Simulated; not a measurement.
# Zr: relaxation and set-up runs

The task: find the equilibrium structure of Zr, then run the references that a scan would need.

Computed with an electronic-structure code (DFT PBE, scalar-relativistic, plane waves, PAW, unless a step's input says otherwise).

**The experiment to reproduce.**

From a printed reference work, data compilation, for a bulk crystal of Zr at 298.15 K: lattice constant a 3.232 Å; lattice constant c 5.147 Å.

The results are compared with them further down.

### 1 The starting structure

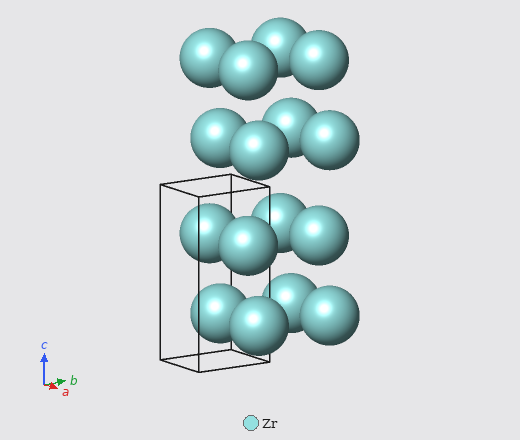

Start, viewed slightly off an axis; zirconium light teal. 2×2×2 cells are drawn. Atoms on the faces are drawn again on the opposite ones.

Structure file:

```xyz
2
Lattice="3.2320 0.0000 0.0000 -1.6160 2.7990 0.0000 0.0000 0.0000 5.1470" Properties=species:S:1:pos:R:3 pbc="T T T"
Zr    0.0000    1.8660    1.2868
Zr    1.6160    0.9330    3.8603
```

Source of the structure: the Crystallography Open Database.

### 2 Quick check of gap, pressure and forces

Contents of input.yaml:

```yaml
crystal:
  lattice:
    - [3.2319982225, 0.0, 0.0]
    - [-1.6159991112, 2.7989925656, 0.0]
    - [0.0, 0.0, 5.147]
  atoms:
    - { symbol: Zr, position: [0.3333333333, 0.6666666667, 0.25] }
    - { symbol: Zr, position: [0.6666666667, 0.3333333333, 0.75] }
basis:
  ecutwfc: 420
kpoints:
  mp_grid: { grid: [6, 6, 4] }
hamiltonian:
  xc: pbe
scf:
  occupations: { method: gaussian, width: 0.1 }
output:
  forces: true
  stress: true
  eigenvalues: true
```

Launch:

```console
dft run input.yaml --threads 1 --pin off --max-ram 3072MiB --backend cpu --events-out ev --progress --plain --runs-dir out
```

What it wrote (excerpt; [...] marks lines left out):

```text
[...]
SCF converged after 6 iterations
Free energy (F): -8367.668022 eV
[...]
E sigma→0 (E₀):  -8367.661784 eV
Entropy (-TS):   -0.012476 eV (-6.238 meV/atom)
Fermi energy:    14.059619 eV
[...]
--- Forces (eV/Å), atoms counted from 1 ---
  atom   1  Zr     0.00000000     0.00000000     0.00000000
  atom   2  Zr     0.00000000    -0.00000000    -0.00000000
[...]
--- Stress (GPa, compression-positive) ---
       -0.022996       0.000000       0.000000
        0.000000      -0.022996       0.000000
        0.000000       0.000000       0.787848
  P = ⅓ Tr σ = 0.2473 GPa (2.473 kbar)
--- Band table (eV; the first three rows and the last of 21) ---
  k-point 0: bands = ["-34.8100", "-34.6549", "-13.3475", "-12.4686", "-12.4686", "-12.3392", "-12.3267", "-12.3267", "8.3582", "10.9778", "14.8734", "14.8734", "15.0186", "15.1782", "15.5670", "15.5670"]
[...]
```

It took 0.85 s on 1 thread of Arm Neoverse V2, shared host; peak memory 0.28 GiB.

From the probe: pressure 0.2 GPa, largest force 0.00 eV/Å, gap on this mesh none (metal). By this gap the next run takes a mesh of 15×15×8.

### 3 Relaxing cell and atoms

input.yaml, as its differences from that of step 2:

```diff
@@ -11,3 +11,3 @@
 kpoints:
-  mp_grid: { grid: [6, 6, 4] }
+  mp_grid: { grid: [15, 15, 8] }
 hamiltonian:
@@ -20 +20,6 @@
   eigenvalues: true
+relax:
+  adjacent_minimum: "off"
+  f_tol: 0.005
+  max_steps: 80
+  cell: { stress_tol: 0.05 }
```

Launch:

```console
dft run input.yaml --threads 1 --pin off --max-ram 3072MiB --backend cpu --events-out ev --progress --plain --runs-dir out
```

What it wrote (excerpt; [...] marks lines left out):

```text
Warning: RAYON_NUM_THREADS=1 ignored (pool sized by the plan → 1); use --threads N
[...]
Pseudopotentials: kind: paw
Pseudopotential: Zr, paw, valence charge 12, recommended cutoff 420 eV (normal), Zr.paw
Functional definition: PBE
[...]
Crystal: 2 atoms, lattice volume = 46.562 Å³
Basis set: ecut = 420 eV, 929 PW (Γ), exchange–correlation on 48×48×72 points (8 copies of the dense FFT grid, shifted against one another)
Bands: 16, of which v1, the nominal top of the filled ones, is band 12 counted from 1 (11 counted from 0)
Symmetry: 24 space group operations
Space group: P63/mmc (ITA 194), of the structure as read, at distance tolerance 3.6e-5 Å
k-points: 135 of 1800
[...]
SCF iter   1: F=—  HF=-8367.676490 eV  |F-HF|=—  |Δ(HF+E_count)|=         —  Δρ=3.14e-3  dr2=1.97e-3  ethr=1.77e-3  ⟨swp⟩=4.8  Hψ=9150  notcnv=0
[...]
       -0.048603       0.000000      -0.000000
       -0.000000      -0.048603      -0.000000
        0.000000      -0.000000       0.014450
  P = ⅓ Tr σ = -0.0276 GPa (-0.276 kbar)
--- Band table (eV; the first three rows and the last of 135) ---
  k-point 0: bands = ["-34.9020", "-34.7524", "-13.4212", "-12.5622", "-12.5622", "-12.4367", "-12.4254", "-12.4254", "8.2889", "10.9115", "14.7977", "14.7977", "14.9052", "15.0513", "15.4771", "15.4771"]
[...]
--- Relaxed structure (3 steps of the walk, 3 accepted, 1 SCFs on fresh bases) ---
  F+E_penalty+E_count = -8367.67652702 eV   max|allowed force component| = 7.401e-17 eV/Å   (the final SCF, on the basis selected at the relaxed cell)
  cell:  # Å, volume = 46.7845 Å³
    - [3.2327898571414595, -2.8874532417078797e-11, -2.8837083812868297e-35]
    - [-1.6163949285457233, 2.7996781413956073, -1.055510524701694e-35]
    - [-4.592343812405834e-35, -4.592343812405834e-35, 5.169119703406676]
  atoms:
    - { symbol: Zr, position: [0.33333333333333337, 0.6666666666666666, 0.25] }
    - { symbol: Zr, position: [0.6666666666666666, 0.3333333333333333, 0.75] }
```

Run time: 17 s. Hardware: 1 thread of Arm Neoverse V2, shared host; peak memory 0.37 GiB.

Relaxation path:

| step | E - E(step 1) (eV/cell) | largest force component (eV/Å) | pressure (GPa) | volume (Å³) |
| --- | --- | --- | --- | --- |
| 1 | 0.0000 | 0.0000 | 0.45 | 46.56 |
| 2 | 0.0000 | 0.0000 | -0.53 | 47.04 |
| 3 | -0.0005 | 0.0000 | -0.03 | 46.78 |
| 4 | -0.0005 | 0.0000 | -0.03 | 46.78 |

Step 1 is the start. Step 4 repeats the geometry before it on a plane-wave basis chosen anew for that cell, so its energy need not be comparable with the rows above.

|  | before | after | change |
| --- | --- | --- | --- |
| a (Å) | 3.232 | 3.233 | 0.0 % |
| b (Å) | 3.232 | 3.233 | 0.0 % |
| c (Å) | 5.147 | 5.169 | +0.4 % |
| volume (Å³/atom) | 23.28 | 23.39 | +0.5 % |
| shortest distance (Å) | 3.179 | 3.188 | +0.3 % |
| space group (0.01 Å) | P6_3/mmc | P6_3/mmc | same |

Forces and stress were held to the start's 24 operations: a distortion of lower symmetry was not tested.

### 4 Clean slab, lower half held

A dipole layer in the vacuum cancels the field that periodic copies would set up if the slab's two faces differ.

Contents of input.yaml:

```yaml
crystal:
  lattice:
    - [3.2327898571, 0.0, 0.0]
    - [-1.6163949286, 2.7996781414, 0.0]
    - [0.0, 0.0, 24.3382394068]
  atoms:
    - { symbol: Zr, position: [0.6666666667, 0.3333333333, 0.2876132445] }
    - { symbol: Zr, position: [0.3333333333, 0.6666666667, 0.3938066222] }
    - { symbol: Zr, position: [0.6666666667, 0.3333333333, 0.5] }
    - { symbol: Zr, position: [0.3333333333, 0.6666666667, 0.6061933778] }
    - { symbol: Zr, position: [0.6666666667, 0.3333333333, 0.7123867555] }
basis:
  ecutwfc: 420
kpoints:
  mp_grid: { grid: [9, 9, 1] }
hamiltonian:
  xc: pbe
scf:
  occupations: { method: gaussian, width: 0.1 }
output:
  forces: true
  eigenvalues: true
relax:
  adjacent_minimum: "off"
  f_tol: 0.03
  max_steps: 50
  constraints: [{ sites: [0, 1] }]
efield:
  axis: 3
  dipole_correction: true
  ramp_width: 0.04
```

Launch:

```console
dft run input.yaml --threads 1 --pin off --max-ram 3072MiB --backend cpu --events-out ev --progress --plain --runs-dir out
```

What it wrote (excerpt; [...] marks lines left out):

```text
[...]
relax step   4: F+E_penalty+E_count = -20917.33409652 eV  Δ(F+E_penalty+E_count) = -2.805e-4 eV  max|allowed force component| = 5.805e-3 eV/Å  Δτ_max = 0.0092 Å  (6 SCF iters, accepted)
SCF converged after 6 iterations
Free energy (F): -20917.334097 eV
[...]
E sigma→0 (E₀):  -20917.305498 eV
Entropy (-TS):   -0.057197 eV (-11.439 meV/atom)
Fermi energy:    5.565717 eV
Dipole field:    D = 0.001798 V/Å  (p = 0.002188 e·Å, saw-weighted, corrected)
Work function:   Φ+ = 4.1724 eV   Φ− = 4.2162 eV
Levels:          The Fermi level and band energies are counted from a zero that moves with the ramp; work functions are not
[...]
--- Forces (eV/Å), atoms counted from 1 ---
  atom   1  Zr     0.00000000    -0.00000000     0.56159817
  atom   2  Zr    -0.00000000     0.00000000    -0.56071991
  atom   3  Zr     0.00000000    -0.00000000     0.00050957
  atom   4  Zr     0.00000000     0.00000000     0.00442310
  atom   5  Zr     0.00000000    -0.00000000    -0.00580489
[...]
--- Band table (eV; the first three rows and the last of 12) ---
[...]
--- Relaxed structure (4 steps of the walk, 4 accepted, 0 SCFs on fresh bases) ---
  F+E_penalty+E_count = -20917.33409652 eV   max|allowed force component| = 5.805e-3 eV/Å
  atoms:
    - { symbol: Zr, position: [0.6666666666666666, 0.33333333333333326, 0.2876132444999999] }
    - { symbol: Zr, position: [0.3333333333333333, 0.6666666666666665, 0.39380662219999996] }
    - { symbol: Zr, position: [0.6666666666666666, 0.33333333333333326, 0.5012381734903889] }
    - { symbol: Zr, position: [0.3333333333333333, 0.6666666666666665, 0.6098345655328347] }
    - { symbol: Zr, position: [0.6666666666666666, 0.33333333333333326, 0.7096750316334959] }
```

Run time: 30 s. Hardware: 1 thread of Arm Neoverse V2, shared host; peak memory 0.41 GiB.

Over 4 steps the energy fell by 0.049 eV, and no atom moved more than 0.09 Å.

Atoms 1, 2, counted from 1, stay fixed.

Read from this run: work function 4.17 eV (top face), 4.22 eV (bottom face).

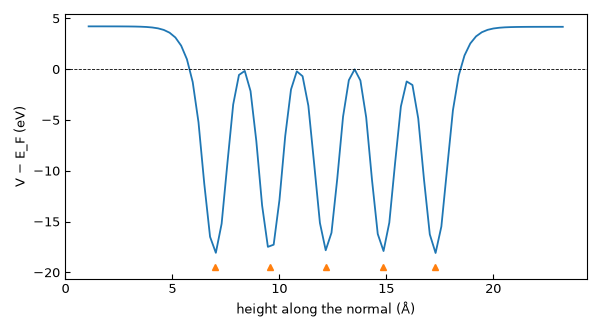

Plane-averaged electrostatic potential energy of an electron across the slab, counted from the Fermi level; triangles mark the atomic planes. The flat parts are the vacuum levels.

### 5 The clean substrate in the cell of the map

Contents of input.yaml:

```yaml
crystal:
  lattice:
    - [3.2327898571, 0.0, 0.0]
    - [-1.6163949286, 2.7996781414, 0.0]
    - [0.0, 0.0, 27.2722408197]
  atoms:
    - { symbol: Zr, position: [0.6666666667, 0.3333333333, 0.1466692827] }
    - { symbol: Zr, position: [0.3333333333, 0.6666666667, 0.2414381676] }
    - { symbol: Zr, position: [0.6666666667, 0.3333333333, 0.3373120209] }
    - { symbol: Zr, position: [0.3333333333, 0.6666666667, 0.4342253991] }
    - { symbol: Zr, position: [0.6666666667, 0.3333333333, 0.5233248311] }
basis:
  ecutwfc: 420
kpoints:
  mp_grid: { grid: [9, 9, 1] }
hamiltonian:
  xc: pbe
scf:
  occupations: { method: gaussian, width: 0.1 }
output:
  forces: true
  eigenvalues: true
efield:
  axis: 3
  dipole_correction: true
  ramp_width: 0.04
```

Launch:

```console
dft run input.yaml --threads 1 --pin off --max-ram 3072MiB --backend cpu --events-out ev --progress --plain --runs-dir out
```

What it wrote (excerpt; [...] marks lines left out):

```text
Warning: RAYON_NUM_THREADS=1 ignored (pool sized by the plan → 1); use --threads N
[...]
[... 3 set-up lines as earlier in the session ...]
[...]
Crystal: 5 atoms, lattice volume = 246.835 Å³
Basis set: ecut = 420 eV, 4927 PW (Γ), exchange–correlation on 48×48×384 points (8 copies of the dense FFT grid, shifted against one another)
Bands: 36, of which v1, the nominal top of the filled ones, is band 30 counted from 1 (29 counted from 0)
Symmetry: 6 space group operations
Space group: P3m1 (ITA 156), of the structure as read, at distance tolerance 6.3e-5 Å
k-points: 12 of 81 (time reversal used)
[...]
SCF iter   1: F=—  HF=-20917.356921 eV  |F-HF|=—  |Δ(HF+E_count)|=         —  Δρ=5.59e-3  dr2=1.66e0  ethr=1.77e-3  p=-0.001 e·Å  D=-8.34e-4 V/Å  ΔV_dip=0.02 eV  dr2_dipole=1.05e-1  V_vac-E_F(+/−)=4.08/4.05 eV  ⟨swp⟩=8.6  Hψ=1973  notcnv=0
[...]
SCF iter   8: F=-20917.334089 eV  HF=-20917.334089 eV  |F-HF|=2.77e-8  |Δ(HF+E_count)|=   4.16e-8  Δρ=3.60e-6  dr2=6.98e-8  ethr=1.67e-10  p=0.002 e·Å  D=1.60e-3 V/Å  ΔV_dip=-0.04 eV  dr2_dipole=1.38e-8  V_vac-E_F(+/−)=4.17/4.22 eV  ⟨swp⟩=7.6  Hψ=2259  notcnv=0
[...]
SCF converged after 8 iterations
Free energy (F): -20917.334089 eV
[...]
E sigma→0 (E₀):  -20917.305490 eV
Entropy (-TS):   -0.057199 eV (-11.440 meV/atom)
Fermi energy:    4.515892 eV
Dipole field:    D = 0.001456 V/Å  (p = 0.001986 e·Å, saw-weighted, corrected)
Work function:   Φ+ = 4.1742 eV   Φ− = 4.2139 eV
Levels:          The Fermi level and band energies are counted from a zero that moves with the ramp; work functions are not
[...]
--- Forces (eV/Å), atoms counted from 1 ---
  atom   1  Zr     0.00000000     0.00000000     0.56155936
  atom   2  Zr    -0.00000000     0.00000000    -0.56066636
  atom   3  Zr     0.00000000     0.00000000     0.00055897
  atom   4  Zr     0.00000000    -0.00000000     0.00439527
  atom   5  Zr     0.00000000     0.00000000    -0.00580691
[...]
--- Band table (eV; the first three rows and the last of 12) ---
[...]
```

Wall time 7.6 s (1 thread of Arm Neoverse V2, shared host); peak memory 0.4 GiB.

This gives work function 4.17 eV (top face), 4.21 eV (bottom face).

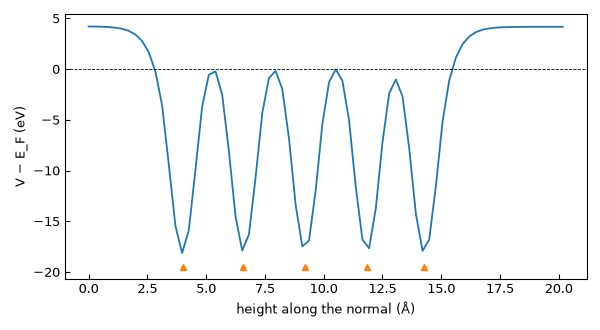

Plane-averaged electrostatic potential energy of an electron across the slab, counted from the Fermi level; triangles mark the atomic planes. The flat parts are the vacuum levels.

### 6 Outcome

| quantity | value |
| --- | --- |
| relaxed cell | a = 3.233 Å, b = 3.233 Å, c = 5.169 Å, α = 90.00°, β = 90.00°, γ = 120.00° |
| space group (0.01 Å) | P6_3/mmc (No. 194) |
| volume | 23.39 Å³/atom |
| gap on the mesh | none (metal) |

In words: The volume hardly moved (+0.5 %). Measured lattice constant a of Zr: 3.232 Å (298.15 K; a printed reference work, data compilation). This calculation gives 3.233 Å (0.0 %). Measured lattice constant c of Zr: 5.147 Å (298.15 K; a printed reference work, data compilation). This calculation gives 5.169 Å (+0.4 %). That is the cell relaxed with PBE, without thermal expansion or zero-point motion.
